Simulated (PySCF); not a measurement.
# H2Se: electronic structure in real space

For H2Se, the scripts below see where an electron leaves and enters, analyse its density (charges, bond critical points, surface potential), localise its valence orbitals, compute its lowest excited states and pull one bond apart with RHF, UHF and CASSCF.

Program: PySCF 2.14.0. Level of theory: levels as typed in each script, gas phase, geometry from GFN2-xTB. These are calculated values, not measurements.

**Experimental background.**

All values here are for gaseous H₂Se and are taken from reference works.

Infrared spectroscopy gives the three fundamentals of the ground state, X ¹A₁: the symmetric stretch ν₁ at 2344.5 cm⁻¹, the bend ν₂ at 1034.2 cm⁻¹ and the antisymmetric stretch ν₃ at 2357.8 cm⁻¹ [1]. The two stretches are thus only 13.3 cm⁻¹ apart. These are observed transitions, not harmonic wavenumbers. Anharmonicity places the stretches roughly 90 cm⁻¹, and the bend roughly 20 cm⁻¹, below the harmonic values that a static calculation yields.

Infrared and microwave spectroscopy together give the ground-state rotational constants A₀ = 8.1703 cm⁻¹, B₀ = 7.7272 cm⁻¹ and C₀ = 3.9013 cm⁻¹ [1]. They are averaged over the zero-point vibration, which makes C₀ slightly smaller than the constant of the equilibrium geometry. The same techniques give a ground-state H–Se–H angle of 91° [1].

Other compiled structural data agree closely with this angle, at 91.0° [3] and 90.6° [5]. The Se–H bond length is listed as 1.46 Å [3] and as 1.47 Å [4]; the longer figure is an old one, and the usual length is 1.46 Å. The compiled angles and lengths describe the geometry well enough for a general check, but they are not a fine test of a calculated structure.

Ultraviolet absorption shows a diffuse A–X band with its maximum at 1970 Å [1], or about 6.3 eV. This is the position of greatest absorption, not the origin of the electronic transition. Rydberg series in the ultraviolet converge to a first ionisation potential of 9.881 eV [1]. Another compiled value for the first ionisation energy is 9.892 ± 0.005 eV [2], higher by 0.011 eV, or about twice the quoted uncertainty.

For the electric dipole moment, a compiled value of 0.4 D [3] is old and coarse. It is well below the usual value of about 0.63 D and is a poor reference for a calculated moment.

Sources

[1] a printed reference work, on molecular constants of electronic states of triatomic hydrides
[2] a printed reference work, on ionisation energies of gas-phase atoms and small molecules
[3] a printed reference work, on dipole moments and bond data of small molecules
[4] a printed reference work, on XH stretching frequencies of simple hydrides
[5] a printed reference work, on bond lengths and angles of gas-phase molecules

Compared below:

NIST CCCBDB Release 22 (SRD 101), experimental dipoles reports, for the gas of H2Se: dipole moment 0.627 D.

How close the calculation comes is told below.

**1. The starting structure**

3 atoms, charge 0, spin multiplicity 1.

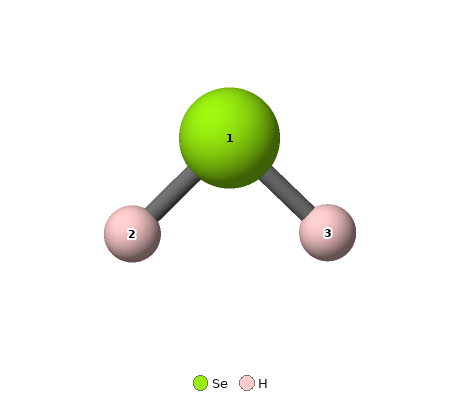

The geometry (selenium green, hydrogen pink); atoms are numbered from 1 in the order of the file.

Geometry (Å):

```xyz
3
charge 0, multiplicity 1
Se    0.0000   -0.0558    0.0000
H     1.0283    0.9487    0.0000
H    -1.0285    0.9485    0.0000
```

**2. Removing and adding an electron (B3LYP/def2-svp)**

File input.py:

```python
import numpy as np
from pyscf import gto, scf, dft
from pyscf.scf import atom_ks, atom_hf
from scipy.linalg import block_diag

def solve(mol, dm0=None, hcore=None):
    mf = (dft.UKS if mol.spin else dft.RKS)(mol, xc='b3lyp')
    mf.grids.level = 3
    mf = mf.density_fit(auxbasis='def2-universal-jkfit')
    mf.conv_tol, mf.max_cycle = 1e-8, 80
    if hcore is not None:
        mf.get_hcore = lambda *args: hcore
    mf.kernel(dm0)
    if not mf.converged:
        mf = mf.newton().run(mf.mo_coeff, mf.mo_occ, max_cycle=30)
    assert mf.converged, 'SCF not converged'
    return mf

mol = gto.M(atom='''
Se     0.00001    -0.05580     0.00000
H      1.02826     0.94872     0.00000
H     -1.02849     0.94848     0.00000
''', basis='def2-svp', charge=0, spin=0, verbose=4)
mf = solve(mol)
out = dict(e0=mf.e_tot, dm0=mf.make_rdm1(), c=mf.mo_coeff, occ=mf.mo_occ, eps=mf.mo_energy)
for name, dq, spin in [('cation', 1, 1), ('anion', -1, 1)]:
    ion = mol.copy().set(charge=mol.charge + dq, spin=spin).build()
    mi = solve(ion)
    if spin and dq > 0 and mol.nao < 130:
        c, _, stable, _ = mi.stability(return_status=True)
        if not stable:
            mi = solve(ion, mi.make_rdm1(c, mi.mo_occ))
    print(name, 'vertical energy change / eV', (mi.e_tot - mf.e_tot) * 27.211386)
    out.update({'e_' + name: mi.e_tot, 'dm_' + name: mi.make_rdm1(), 's2_' + name: mi.spin_square()[0], 'eps_' + name: mi.mo_energy, 'occ_' + name: mi.mo_occ})
# spherically averaged free atoms, for the promolecule
atm = atom_ks.get_atm_nrks(mol, xc='b3lyp')
pro = block_diag(*[(atm[a[0]][2] * atm[a[0]][3]) @ atm[a[0]][2].T for a in mol._atom])
np.savez('result.npz', pro=pro, **out)
```

Run with:

```
OMP_NUM_THREADS=1 python input.py
```

Log:

```text
[ENV] PYSCF_TMPDIR <dir>
[ENV] PYSCF_MAX_MEMORY 1650
[INPUT] verbose = 4
[INPUT] num. atoms = 3
[INPUT] num. electrons = 36
[INPUT] charge = 0
[INPUT] spin (= nelec alpha-beta = 2S) = 0
[INPUT] symmetry False subgroup None
[INPUT] Mole.unit = angstrom
[INPUT] Symbol           X                Y                Z      unit          X                Y                Z       unit  Magmom
[INPUT]  1 Se     0.000010000000  -0.055800000000   0.000000000000 AA    0.000018897261  -0.105446717751   0.000000000000 Bohr   0.0
[INPUT]  2 H      1.028260000000   0.948720000000   0.000000000000 AA    1.943129784845   1.792820968897   0.000000000000 Bohr   0.0
[INPUT]  3 H     -1.028490000000   0.948480000000   0.000000000000 AA   -1.943564421854   1.792367434627   0.000000000000 Bohr   0.0

nuclear repulsion = 25.2898630284944
number of shells = 18
number of NR pGTOs = 88
number of NR cGTOs = 42
basis = def2-svp
ecp = {}

******** <class 'pyscf.df.df_jk.DFRKS'> ********
method = DFRKS
initial guess = minao
damping factor = 0
level_shift factor = 0
DIIS = <class 'pyscf.scf.diis.CDIIS'>
diis_start_cycle = 1
diis_space = 8
diis_damp = 0
SCF conv_tol = 1e-08
SCF conv_tol_grad = None
SCF max_cycles = 80
direct_scf = False
XC library pyscf.dft.libxc version 7.0.0
    S. Lehtola, C. Steigemann, M. J.T. Oliveira, and M. A.L. Marques.,  SoftwareX 7, 1–5 (2018)
XC functionals = b3lyp
    P. J. Stephens, F. J. Devlin, C. F. Chabalowski, and M. J. Frisch.,  J. Phys. Chem. 98, 11623 (1994)
radial grids:
    Treutler-Ahlrichs [JCP 102, 346 (1995); DOI:10.1063/1.469408] (M4) radial grids

becke partition: Becke, JCP 88, 2547 (1988); DOI:10.1063/1.454033
pruning grids: <function nwchem_prune at 0x7a5780067740>
grids dens level: 3
symmetrized grids: False
atomic radii adjust function: <function treutler_atomic_radii_adjust at 0x7a5780067ce0>
small_rho_cutoff = 0
Set gradient conv threshold to 0.0001
Initial guess from minao.
tot grids = 40040
******** <class 'pyscf.df.df.DF'> ********
auxbasis = def2-universal-jkfit
init E= -2401.55323955397
[... the frontier-level lines of each cycle are left out ...]
cycle= 1 E= -2402.48300731133  delta_E= -0.93  |g|= 0.16  |ddm|= 1.53
cycle= 2 E= -2402.48609290255  delta_E= -0.00309  |g|= 0.103  |ddm|= 0.422
cycle= 3 E= -2402.48995864617  delta_E= -0.00387  |g|= 0.0311  |ddm|= 0.205
cycle= 4 E= -2402.49010983347  delta_E= -0.000151  |g|= 0.00224  |ddm|= 0.0308
cycle= 5 E= -2402.4901104647  delta_E= -6.31e-07  |g|= 0.000722  |ddm|= 0.00292
cycle= 6 E= -2402.49011060445  delta_E= -1.4e-07  |g|= 6.19e-05  |ddm|= 0.000895
cycle= 7 E= -2402.4901106055  delta_E= -1.04e-09  |g|= 2.51e-06  |ddm|= 0.000103
Extra cycle  E= -2402.49011060549  delta_E= 5e-12  |g|= 1.6e-06  |ddm|= 6.09e-06
converged SCF energy = -2402.49011060549

******** <class 'pyscf.df.df_jk.DFUKS'> ********
method = DFUKS
initial guess = minao
damping factor = 0
level_shift factor = 0
DIIS = <class 'pyscf.scf.diis.CDIIS'>
diis_start_cycle = 1
diis_space = 8
diis_damp = 0
SCF conv_tol = 1e-08
SCF conv_tol_grad = None
SCF max_cycles = 80
direct_scf = False
number electrons alpha = 18  beta = 17
XC library pyscf.dft.libxc version 7.0.0
    S. Lehtola, C. Steigemann, M. J.T. Oliveira, and M. A.L. Marques.,  SoftwareX 7, 1–5 (2018)
XC functionals = b3lyp
    P. J. Stephens, F. J. Devlin, C. F. Chabalowski, and M. J. Frisch.,  J. Phys. Chem. 98, 11623 (1994)
radial grids:
    Treutler-Ahlrichs [JCP 102, 346 (1995); DOI:10.1063/1.469408] (M4) radial grids

becke partition: Becke, JCP 88, 2547 (1988); DOI:10.1063/1.454033
pruning grids: <function nwchem_prune at 0x7a5780067740>
grids dens level: 3
symmetrized grids: False
atomic radii adjust function: <function treutler_atomic_radii_adjust at 0x7a5780067ce0>
small_rho_cutoff = 0
Set gradient conv threshold to 0.0001
tot grids = 40040
******** <class 'pyscf.df.df.DF'> ********
auxbasis = def2-universal-jkfit
init E= -2401.55323955397


cycle= 1 E= -2402.1101373696  delta_E= -0.557  |g|= 0.202  |ddm|= 1.17
cycle= 2 E= -2402.12159148173  delta_E= -0.0115  |g|= 0.182  |ddm|= 0.504
cycle= 3 E= -2402.12904961782  delta_E= -0.00746  |g|= 0.013  |ddm|= 0.161
cycle= 4 E= -2402.12915131873  delta_E= -0.000102  |g|= 0.0031  |ddm|= 0.0228
cycle= 5 E= -2402.12915898002  delta_E= -7.66e-06  |g|= 0.00114  |ddm|= 0.00491
cycle= 6 E= -2402.12916017427  delta_E= -1.19e-06  |g|= 0.000372  |ddm|= 0.00225
cycle= 7 E= -2402.12916036134  delta_E= -1.87e-07  |g|= 8.5e-05  |ddm|= 0.000835
cycle= 8 E= -2402.12916037739  delta_E= -1.6e-08  |g|= 1.02e-05  |ddm|= 0.000295
cycle= 9 E= -2402.12916037762  delta_E= -2.37e-10  |g|= 8.69e-07  |ddm|= 3.99e-05
Extra cycle  E= -2402.12916037763  delta_E= -3.18e-12  |g|= 2.79e-07  |ddm|= 2.23e-06
converged SCF energy = -2402.12916037763  <S^2> = 0.7526486  2S+1 = 2.0026468
uhf_internal: lowest eigs of H = [0.2310858  0.35574985 0.5031634 ]
<class 'pyscf.df.df_jk.DFUKS'> wavefunction is stable in the internal stability analysis
cation vertical energy change / eV 9.821955977186233

******** <class 'pyscf.df.df_jk.DFUKS'> ********
method = DFUKS
initial guess = minao
damping factor = 0
level_shift factor = 0
DIIS = <class 'pyscf.scf.diis.CDIIS'>
diis_start_cycle = 1
diis_space = 8
diis_damp = 0
SCF conv_tol = 1e-08
SCF conv_tol_grad = None
SCF max_cycles = 80
direct_scf = False
number electrons alpha = 19  beta = 18
XC library pyscf.dft.libxc version 7.0.0
    S. Lehtola, C. Steigemann, M. J.T. Oliveira, and M. A.L. Marques.,  SoftwareX 7, 1–5 (2018)
XC functionals = b3lyp
    P. J. Stephens, F. J. Devlin, C. F. Chabalowski, and M. J. Frisch.,  J. Phys. Chem. 98, 11623 (1994)
radial grids:
    Treutler-Ahlrichs [JCP 102, 346 (1995); DOI:10.1063/1.469408] (M4) radial grids

becke partition: Becke, JCP 88, 2547 (1988); DOI:10.1063/1.454033
pruning grids: <function nwchem_prune at 0x7a5780067740>
grids dens level: 3
symmetrized grids: False
atomic radii adjust function: <function treutler_atomic_radii_adjust at 0x7a5780067ce0>
small_rho_cutoff = 0
Set gradient conv threshold to 0.0001
tot grids = 40040
******** <class 'pyscf.df.df.DF'> ********
auxbasis = def2-universal-jkfit
init E= -2401.55323955397


cycle= 1 E= -2402.3490926812  delta_E= -0.796  |g|= 0.201  |ddm|=  2.6
cycle= 2 E= -2402.36305823702  delta_E= -0.014  |g|= 0.184  |ddm|= 1.57
cycle= 3 E= -2402.38317265277  delta_E= -0.0201  |g|= 0.0422  |ddm|= 0.55
cycle= 4 E= -2402.38342904337  delta_E= -0.000256  |g|= 0.00242  |ddm|= 0.0162
cycle= 5 E= -2402.38343539228  delta_E= -6.35e-06  |g|= 0.000643  |ddm|= 0.0126
cycle= 6 E= -2402.38343582505  delta_E= -4.33e-07  |g|= 0.000281  |ddm|= 0.00293
cycle= 7 E= -2402.38343588572  delta_E= -6.07e-08  |g|= 5.3e-05  |ddm|= 0.000652
cycle= 8 E= -2402.38343588832  delta_E= -2.59e-09  |g|= 4.03e-06  |ddm|= 0.000158
Extra cycle  E= -2402.38343588834  delta_E= -2.77e-11  |g|= 1.9e-06  |ddm|= 1.6e-05
converged SCF energy = -2402.38343588834  <S^2> = 0.75256322  2S+1 = 2.0025616
anion vertical energy change / eV 2.9027669047688605
Spherically averaged atomic KS for {'H', 'Se'}

******** <class 'pyscf.scf.atom_ks.AtomSphAverageRKS'> ********
method = AtomSphAverageRKS
initial guess = vsap
damping factor = 0
level_shift factor = 0
diis_start_cycle = 1
diis_space = 12
SCF conv_tol = 1e-09
SCF conv_tol_grad = None
SCF max_cycles = 50
direct_scf = True
direct_scf_tol = 1e-13
XC library pyscf.dft.libxc version 7.0.0
    S. Lehtola, C. Steigemann, M. J.T. Oliveira, and M. A.L. Marques.,  SoftwareX 7, 1–5 (2018)
XC functionals = b3lyp
    P. J. Stephens, F. J. Devlin, C. F. Chabalowski, and M. J. Frisch.,  J. Phys. Chem. 98, 11623 (1994)
radial grids:
    Treutler-Ahlrichs [JCP 102, 346 (1995); DOI:10.1063/1.469408] (M4) radial grids

becke partition: Becke, JCP 88, 2547 (1988); DOI:10.1063/1.454033
pruning grids: <function nwchem_prune at 0x7a5780067740>
grids dens level: 3
symmetrized grids: False
atomic radii adjust function: <function treutler_atomic_radii_adjust at 0x7a5780067ce0>
User specified grid scheme (100, 434)
small_rho_cutoff = 0
Set gradient conv threshold to 3.16228e-05
tot grids = 22928
init E= -2375.85576188262
cycle= 1 E= -2375.86028225392  delta_E= -0.00452  |g|=    0  |ddm|= 0.226
cycle= 2 E= -2375.86210097852  delta_E= -0.00182  |g|=    0  |ddm|= 0.269
cycle= 3 E= -2375.86749492163  delta_E= -0.00539  |g|=    0  |ddm|= 0.152
cycle= 4 E= -2375.86750638669  delta_E= -1.15e-05  |g|=    0  |ddm|= 0.0298
cycle= 5 E= -2375.86753854133  delta_E= -3.22e-05  |g|=    0  |ddm|= 0.0137
cycle= 6 E= -2375.86753861084  delta_E= -6.95e-08  |g|=    0  |ddm|= 0.00165
cycle= 7 E= -2375.86753880657  delta_E= -1.96e-07  |g|=    0  |ddm|= 0.000927
cycle= 8 E= -2375.86753880698  delta_E= -4.1e-10  |g|=    0  |ddm|= 0.000177
Extra cycle  E= -2375.86753880727  delta_E= -2.88e-10  |g|=    0  |ddm|= 0.000141
Atomic HF for atom  Se  converged. SCF energy = -2375.86753880727

******** <class 'pyscf.scf.atom_ks.AtomSphAverageRKS'> ********
method = AtomSphAverageRKS
initial guess = vsap
damping factor = 0
level_shift factor = 0
diis_start_cycle = 1
diis_space = 12
SCF conv_tol = 1e-09
SCF conv_tol_grad = None
SCF max_cycles = 50
direct_scf = True
direct_scf_tol = 1e-13
XC library pyscf.dft.libxc version 7.0.0
    S. Lehtola, C. Steigemann, M. J.T. Oliveira, and M. A.L. Marques.,  SoftwareX 7, 1–5 (2018)
XC functionals = b3lyp
    P. J. Stephens, F. J. Devlin, C. F. Chabalowski, and M. J. Frisch.,  J. Phys. Chem. 98, 11623 (1994)
radial grids:
    Treutler-Ahlrichs [JCP 102, 346 (1995); DOI:10.1063/1.469408] (M4) radial grids

becke partition: Becke, JCP 88, 2547 (1988); DOI:10.1063/1.454033
pruning grids: <function nwchem_prune at 0x7a5780067740>
grids dens level: 3
symmetrized grids: False
atomic radii adjust function: <function treutler_atomic_radii_adjust at 0x7a5780067ce0>
User specified grid scheme (100, 434)
small_rho_cutoff = 0
Set gradient conv threshold to 3.16228e-05
tot grids = 26240
init E= 24.8526021235215
cycle= 1 E= 24.8441191376751  delta_E= -0.00848  |g|=    0  |ddm|= 0.231
cycle= 2 E= 24.8440328432915  delta_E= -8.63e-05  |g|=    0  |ddm|= 0.0232
cycle= 3 E= 24.8440317259956  delta_E= -1.12e-06  |g|=    0  |ddm|= 0.00264
cycle= 4 E= 24.8440317118016  delta_E= -1.42e-08  |g|=    0  |ddm|= 0.000298
cycle= 5 E= 24.8440317116209  delta_E= -1.81e-10  |g|=    0  |ddm|= 3.36e-05
Extra cycle  E= 24.8440317116186  delta_E= -2.3e-12  |g|=    0  |ddm|= 3.79e-06
Atomic HF for atom  H  converged. SCF energy = 24.8440317116186
```

Run time: 9.1 s. Hardware: 1 thread of Intel Xeon 6975P-C (Granite Rapids), shared host; peak memory 0.23 GiB.

The free atoms at the end serve only for the promolecule density; their printed energies are not used.

**3. What the saved matrices give**

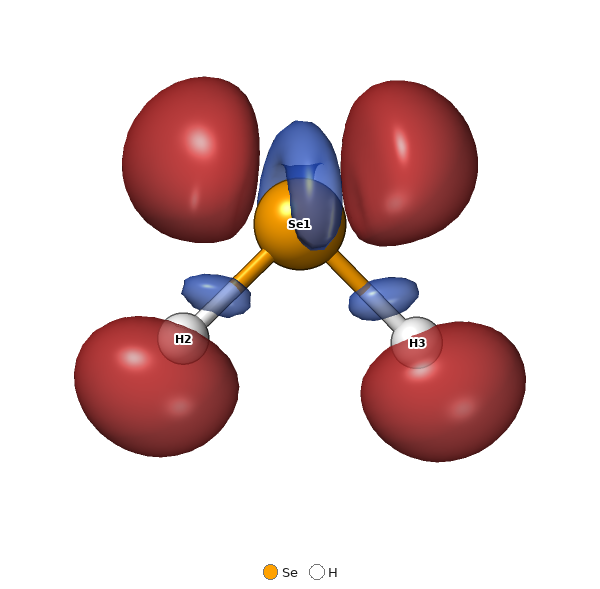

Fukui function f⁺ = ρ(N+1) − ρ(N) at fixed geometry, surfaces at ±0.04 e/Å³ (red positive, blue negative).

*Which atoms respond most to the addition of an electron?*

f⁺ (Hirshfeld-condensed), largest first: Se1 (0.55) and H2 and H3 (0.22 each); the vertical electron affinity is −2.90 eV (negative: the extra electron isn't bound in the gas phase and is held by the finite basis). Orbital relaxation makes it negative in places (0.09 e in all).

```csv
atom,f⁺,charge
Se1,+0.55,−0.04
H2,+0.22,+0.02
H3,+0.22,+0.02
```

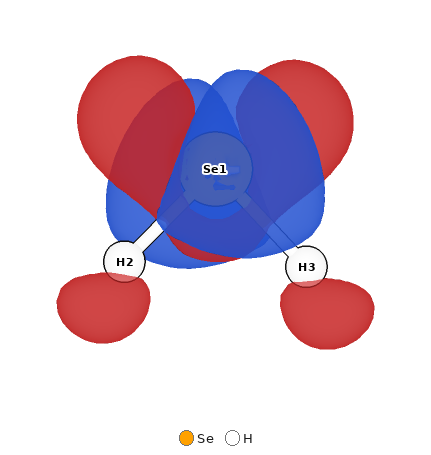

Dual descriptor f⁺ − f⁻ at ±0.04 e/Å³ (red positive, blue negative).

*Which atoms come out as electrophilic, and which as nucleophilic?*

Electrophilic (positive): H2 and H3 (+0.12). Nucleophilic (negative): Se1 (−0.23). f⁻ (Hirshfeld-condensed), largest first: Se1 (0.78) and H2 and H3 (0.11 each); the vertical ionisation energy is 9.82 eV. f⁺ (Hirshfeld-condensed), largest first: Se1 (0.55) and H2 and H3 (0.22 each); the vertical electron affinity is −2.90 eV (negative: the extra electron isn't bound in the gas phase and is held by the finite basis).

```
atom     f⁻     f⁺  charge
 Se1  +0.78  +0.55   −0.04
  H2  +0.11  +0.22   +0.02
  H3  +0.11  +0.22   +0.02
```

[end of part 1 of 4]
